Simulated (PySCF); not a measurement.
**CO2 (SMILES O=C=O) at CISD/STO-6G**

What is the energy change on altering one bond length of CO2 at CISD/STO-6G? The job is set up through a Python script.

Program for the calculation: PySCF 2.14.0.

8 further runs of the same task are left out: 8 set aside as unsound or not needed.

**What is known from experiment.**

High-resolution infrared absorption of the gas in a long-path cell gives band centres for ¹²C¹⁶O₂ of 1932.477 ± 0.004 cm⁻¹ (3ν₂) and 2076.890 ± 0.003 cm⁻¹ (ν₁+ν₂), two levels mixed by Fermi resonance [2]. The second lies a few hundredths of a cm⁻¹ above the position calculated in the same paper from earlier constants [2], more than its quoted error but immaterial for electronic structure. In ¹³C¹⁶O₂ the ν₁+ν₂ band is at 2037.093 ± 0.006 cm⁻¹ [2]. Hot bands of ¹²C¹⁶O₂, which are differences between excited levels, lie at 2093.356 ± 0.004 and 2129.769 ± 0.005 cm⁻¹ [2].

Rotational constants of the excited ¹²C¹⁶O₂ levels, for the c and d components of the l-doublets, are 0.390723 and 0.391677 cm⁻¹ (3ν₂) and 0.390377 and 0.391311 cm⁻¹ (ν₁+ν₂) [2]. The c component of ν₁+ν₂ in ¹³C¹⁶O₂ has 0.39004 cm⁻¹ [2], almost unchanged because carbon sits at the centre of mass. None of these is an equilibrium constant.

Coherent Raman spectra taken in a laminar methane/air diffusion flame show the ν₁/2ν₂ Fermi dyad at 1285 and 1388 cm⁻¹, with hot-band peaks at 1265 and 1409 cm⁻¹ [13]. Neither main peak is a pure symmetric stretch; the harmonic frequency falls between them.

Reference works give a C=O length of 1.162 Å from spectroscopy [9], an average dipole polarizability of 2.911 × 10⁻²⁴ cm³ [11] and a proton affinity of 540.5 kJ/mol [12]. For the gas they give a formation enthalpy of −94.1 kcal/mol at 298 K [4], a standard entropy of 213.6 J/(mol K) [14] and a room-temperature Cv of 6.86 cal/(mol K) [5].

Oxygen K-edge energies come from photoion yield, calibrated on X-ray emission of helium-like nitrogen, and carry ±0.04 eV. The main resonance is a barely resolved blend, fitted with O 1s→π* at 535.334 eV and a component tentatively assigned to 3sσ at 535.582 eV [3]. Rydberg peaks follow at 538.487 eV (3pπu) and 539.595 eV (3dπg) [8]. Between them, 538.720 eV is a blend of 3pσu and 3pπu, while 538.908 and 539.197 eV are both assigned to 4sσg with 3pσu [3], so these three test single transitions less sharply.

Complexation energies converted from infrared enthalpies in liquid argon are −19.8 ± 0.8 kJ/mol with trimethylamine, averaged over ¹²CO₂ and ¹³CO₂ [10], and −16.6 ± 0.8 kJ/mol with dimethyl ether, quoted from earlier work [10].

Two-photon photoelectron spectra from an X-ray laser put the double core-hole ionisation potentials at 1173.2 ± 1.6 eV (both holes in one O 1s shell) and 848.6 ± 1.6 eV (one each in O 1s and C 1s) [6]. Electron coincidence measurements place the former 3.75 ± 0.4 eV below its counterpart in CO [7].

The most doubtful value is the change of ¹³C shielding caused by helium at room temperature, 2.47 ± 0.21 ppm mL/mol after subtraction of an estimated bulk susceptibility term [1]. It stands well above the calculation in the same paper [1], by more than the errors given for the two.

Sources

[1] "Weak intermolecular interactions in gas-phase NMR" (2011, arXiv:1107.5261)
[2] "Absorption Bands of Carbon Dioxide From 5.3 to 4.6 Microns" (1963, doi:10.6028/jres.067A.020)
[3] "A new benchmark of soft X-ray transition energies of Ne, CO2, and SF6: paving a pathway towards ppm accuracy" (2022, doi:10.1140/epjd/s10053-022-00355-0)
[4] a printed reference work, on thermochemistry and bonding of p-block element oxides
[5] a printed reference work, on kinetic theory and specific heats of gases
[6] "Experimental Verification of the Chemical Sensitivity of Two-Site Double Core-Hole States Formed by an X-ray FEL" (2012, arXiv:1205.0423)
[7] "Specific chemical bond relaxation unravelled by analysis of shake-up satellites in the oxygen single site double core hole spectrum of CO$_2$" (2021, arXiv:2105.13918)
[8] "A new benchmark of soft X-ray transition energies of Ne, CO$_2$, and SF$_6$: paving a pathway towards ppm accuracy" (2022, arXiv:2203.03725)
[9] a printed reference work, on spectroscopic constants of small gas molecules
[10] "A Combined Experimental/Quantum-Chemical Study of Tetrel, Pnictogen, and Chalcogen Bonds of Linear Triatomic Molecules" (2021, doi:10.3390/molecules26226767)
[11] a printed reference work, on average electric dipole polarizabilities of molecules
[12] a printed reference work, on gas-phase proton affinities of small molecules
[13] "The ro-vibrational $\nu_2$ mode spectrum of methane investigated by ultrabroadband coherent Raman spectroscopy" (2023, arXiv:2307.12740)
[14] a printed reference work, on thermochemical and physical properties of inorganic compounds

This is context; the session makes no direct comparison.

### Step 1. Starting point

The species is CO2 (3 atoms), meant as a singlet with charge 0. SMILES: `O=C=O`. The shape is that of a GFN2-xTB optimisation.

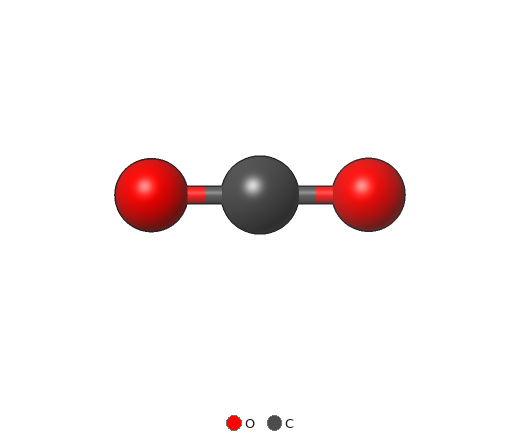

Viewed from a chosen angle; oxygen red, carbon dark grey.

### Step 2. The energy at CISD/STO-6G

Contents of job.py:

```python
from pyscf import gto, scf, ci

molecule = gto.M(
    atom='''
O      0.367370    -1.079490     0.087210
C      0.000170     0.000090     0.000100
O     -0.367540     1.079400    -0.087300
''',
    max_memory=1860,
    verbose=3,
    basis='sto-6g',
)

mf = scf.RHF(molecule)
mf.conv_tol = 1e-10
mf.kernel()
if not mf.converged:
    mf = mf.newton().run(mf.mo_coeff, mf.mo_occ)

cisd = ci.CISD(mf, frozen=3)
cisd.kernel()
e_tot = cisd.e_tot
print('E(%s) = %.9f' % ('CISD', e_tot))
```

Launch:

```
$ OMP_NUM_THREADS=1 python job.py
```

The program printed:

```text
converged SCF energy = -186.846259163493
E(RCISD) = -187.025169471434  E_corr = -0.1789103079408982
E(CISD) = -187.025169471
```

Wall time 0.6 s (1 thread of Arm Neoverse V2, shared host); peak memory 0.1 GiB.

### Step 3. The distorted shape at the same level

Contents of job.py:

```python
from pyscf import gto, ci

mol = gto.Mole()
mol.atom = '''
O    0.808006  -2.374974   0.191741
C    0.000170   0.000090   0.000100
O   -0.367540   1.079400  -0.087300
'''
mol.verbose = 4
mol.spin = 0
mol.max_memory = 1860
mol.charge = 0
mol.basis = 'sto-6g'
mol.build()

calc0 = mol.RHF()
calc0.conv_tol = 1e-10
calc0.kernel()
if not calc0.converged:
    calc0 = calc0.newton().run(calc0.mo_coeff, calc0.mo_occ)

cisd = ci.CISD(calc0, frozen=3)
cisd.kernel()
energy = cisd.e_tot
print('Final energy', energy)
```

Launch:

```
$ OMP_NUM_THREADS=1 python job.py
```

The program printed:

```text
PySCF version 2.14.0

[INPUT] num. atoms = 3
[INPUT] num. electrons = 22
[INPUT] charge = 0
[INPUT] spin (= nelec alpha-beta = 2S) = 0
[INPUT] symmetry False subgroup None
[INPUT] Mole.unit = angstrom
[INPUT] Symbol           X                Y                Z      unit          X                Y                Z       unit  Magmom
[INPUT]  1 O      0.808006000000  -2.374974000000   0.191741000000 AA    1.526910047005  -4.488050412963   0.362337976850 Bohr   0.0
[INPUT]  2 C      0.000170000000   0.000090000000   0.000100000000 AA    0.000321253441   0.000170075351   0.000188972612 Bohr   0.0
[INPUT]  3 O     -0.367540000000   1.079400000000  -0.087300000000 AA   -0.694549939823   2.039770378856  -0.164973090675 Bohr   0.0

nuclear repulsion = 41.5615723820353
number of shells = 9
number of NR pGTOs = 90
number of NR cGTOs = 15
basis = sto-6g
ecp = {}

******** <class 'pyscf.scf.hf.RHF'> ********
method = RHF
initial guess = minao
damping factor = 0
level_shift factor = 0
DIIS = <class 'pyscf.scf.diis.CDIIS'>
diis_start_cycle = 1
diis_space = 8
diis_damp = 0
SCF conv_tol = 1e-10
SCF conv_tol_grad = None
SCF max_cycles = 50
direct_scf = True
direct_scf_tol = 1e-13
Set gradient conv threshold to 1e-05
Initial guess from minao.
init E= -186.351654807296
  HOMO = -0.31245841961835  LUMO = -0.245050320417769  gap/eV = 1.83427
cycle= 1 E= -185.962647778841  delta_E= 0.389  |g|= 1.13  |ddm|= 2.55
  HOMO = -0.0407517110914759  LUMO = 0.10697979695897  gap/eV = 4.01998
cycle= 2 E= -179.093055772069  delta_E= 6.87  |g|= 1.38  |ddm|= 4.89
  HOMO = -0.120634983940688  LUMO = 0.0229836358479818  gap/eV = 3.90806
cycle= 3 E= -184.589910650636  delta_E= -5.5  |g|= 1.09  |ddm|= 5.39
  HOMO = -0.331225113326781  LUMO = -0.0559030667059348  gap/eV = 7.49189
cycle= 4 E= -184.98581972266  delta_E= -0.396  |g|= 0.919  |ddm|= 0.746
  HOMO = -0.339517945161859  LUMO = -0.0556808016370474  gap/eV = 7.72360
cycle= 5 E= -184.985423530155  delta_E= 0.000396  |g|= 0.914  |ddm|= 0.0188
  HOMO = -0.333988133587647  LUMO = -0.0842109301841596  gap/eV = 6.79678
cycle= 6 E= -185.359249676921  delta_E= -0.374  |g|= 1.09  |ddm|= 0.701
  HOMO = -0.0333201508350622  LUMO = 0.0860207238110791  gap/eV = 3.24743
cycle= 7 E= -179.143464923115  delta_E= 6.22  |g|= 1.52  |ddm|= 5.21
  HOMO = -0.289041171138485  LUMO = -0.107992581714735  gap/eV = 4.92658
cycle= 8 E= -185.666280281712  delta_E= -6.52  |g|= 1.12  |ddm|= 5.08
  HOMO = -0.288682863226241  LUMO = -0.106634743345877  gap/eV = 4.95378
cycle= 9 E= -185.768083395017  delta_E= -0.102  |g|=  1.1  |ddm|= 0.137
  HOMO = -0.038561857067117  LUMO = 0.0772189549772412  gap/eV = 3.15056
cycle= 10 E= -186.671876674212  delta_E= -0.904  |g|= 0.127  |ddm|= 2.17
  HOMO = -0.206235213776112  LUMO = 0.185903497137419  gap/eV = 10.67064
cycle= 11 E= -186.67529381775  delta_E= -0.00342  |g|= 0.115  |ddm|= 0.277
  HOMO = -0.23719462604804  LUMO = 0.200545968343458  gap/eV = 11.91153
cycle= 12 E= -186.679718441584  delta_E= -0.00442  |g|= 0.0802  |ddm|= 0.0817
  HOMO = -0.35881312407209  LUMO = 0.264379726103625  gap/eV = 16.95794
cycle= 13 E= -186.684328343115  delta_E= -0.00461  |g|= 0.00979  |ddm|= 0.192
  HOMO = -0.39356755856103  LUMO = 0.259195275442232  gap/eV = 17.76258
cycle= 14 E= -186.684386082338  delta_E= -5.77e-05  |g|= 0.00328  |ddm|= 0.0234
  HOMO = -0.397853968547925  LUMO = 0.24940972977906  gap/eV = 17.61294
cycle= 15 E= -186.684386949214  delta_E= -8.67e-07  |g|= 0.00168  |ddm|= 0.00913
  HOMO = -0.394852640068347  LUMO = 0.253250498222903  gap/eV = 17.63578
cycle= 16 E= -186.684389526323  delta_E= -2.58e-06  |g|= 0.000113  |ddm|= 0.00482
  HOMO = -0.39488043430376  LUMO = 0.253269344943714  gap/eV = 17.63705
cycle= 17 E= -186.684389532425  delta_E= -6.1e-09  |g|= 1.24e-05  |ddm|= 0.000241
  HOMO = -0.394891796480239  LUMO = 0.253267749457427  gap/eV = 17.63732
cycle= 18 E= -186.684389532617  delta_E= -1.91e-10  |g|= 8.51e-06  |ddm|= 3.12e-05
  HOMO = -0.394892348018409  LUMO = 0.253266830309195  gap/eV = 17.63731
cycle= 19 E= -186.684389532788  delta_E= -1.71e-10  |g|= 8.32e-06  |ddm|= 2.91e-05
  HOMO = -0.394892128332831  LUMO = 0.253266168484606  gap/eV = 17.63729
cycle= 20 E= -186.684389535331  delta_E= -2.54e-09  |g|= 5.18e-06  |ddm|= 0.000552
  HOMO = -0.394892050144447  LUMO = 0.253267185383718  gap/eV = 17.63731
cycle= 21 E= -186.684389536609  delta_E= -1.28e-09  |g|= 1.35e-06  |ddm|= 0.000652
  HOMO = -0.394892073984815  LUMO = 0.253267105016205  gap/eV = 17.63731
cycle= 22 E= -186.684389536641  delta_E= -3.21e-11  |g|= 1.81e-07  |ddm|= 0.000116
  HOMO = -0.394892086706965  LUMO = 0.253267124969579  gap/eV = 17.63731
Extra cycle  E= -186.684389536641  delta_E= 1.99e-13  |g|= 1.04e-07  |ddm|= 3.4e-07
converged SCF energy = -186.684389536641

******** <class 'pyscf.ci.cisd.RCISD'> ********
CISD nocc = 8, nmo = 12
frozen orbitals 3
max_cycle = 50
direct = 0
conv_tol = 1e-09
max_cycle = 50
max_space = 12
lindep = 0
nroots = 1
Init t2, MP2 energy = -0.147541587408593
RCISD converged
E(RCISD) = -186.8395497004193  E_corr = -0.1551601637781319
Final energy -186.83954970041927
```

Wall time 0.7 s (1 thread of Arm Neoverse V2, shared host); peak memory 0.12 GiB.

### Step 4. Summary of results

Level: CISD/STO-6G, 3 core orbitals frozen.

```
                                                         quantity          value
                                        first shape: total energy  -187.02517 Eh
                first shape: dipole moment (Hartree–Fock density)         0.00 D
                 first shape: HOMO energy (Hartree–Fock orbitals)      -11.07 eV
                 first shape: LUMO energy (Hartree–Fock orbitals)        8.95 eV
               first shape: HOMO–LUMO gap (Hartree–Fock orbitals)       20.02 eV
         first shape: correlation energy (3 core orbitals frozen)     -178.9 mEh
                                    distorted shape: total energy  -186.83955 Eh
            distorted shape: dipole moment (Hartree–Fock density)         0.36 D
             distorted shape: HOMO energy (Hartree–Fock orbitals)      -10.75 eV
             distorted shape: LUMO energy (Hartree–Fock orbitals)        6.89 eV
           distorted shape: HOMO–LUMO gap (Hartree–Fock orbitals)       17.64 eV
     distorted shape: correlation energy (3 core orbitals frozen)     -155.2 mEh
energy change with the O1–C2 bond stretched from 1.144 to 2.516 Å       5.051 eV
```

In words: With the O1–C2 bond stretched from 1.144 to 2.516 Å the energy rises by 5.05 eV (116 kcal/mol). The first shape isn't relaxed at this level, so the change isn't measured from a minimum. A restricted reference can't describe the breaking bond well at this length. The minimal basis adds a large error of its own. Mulliken charges (first shape) of the mean-field density run from -0.25 on O1 to +0.50 on C2. Mulliken charges (distorted shape) of the mean-field density run from -0.20 on O3 to +0.22 on C2.
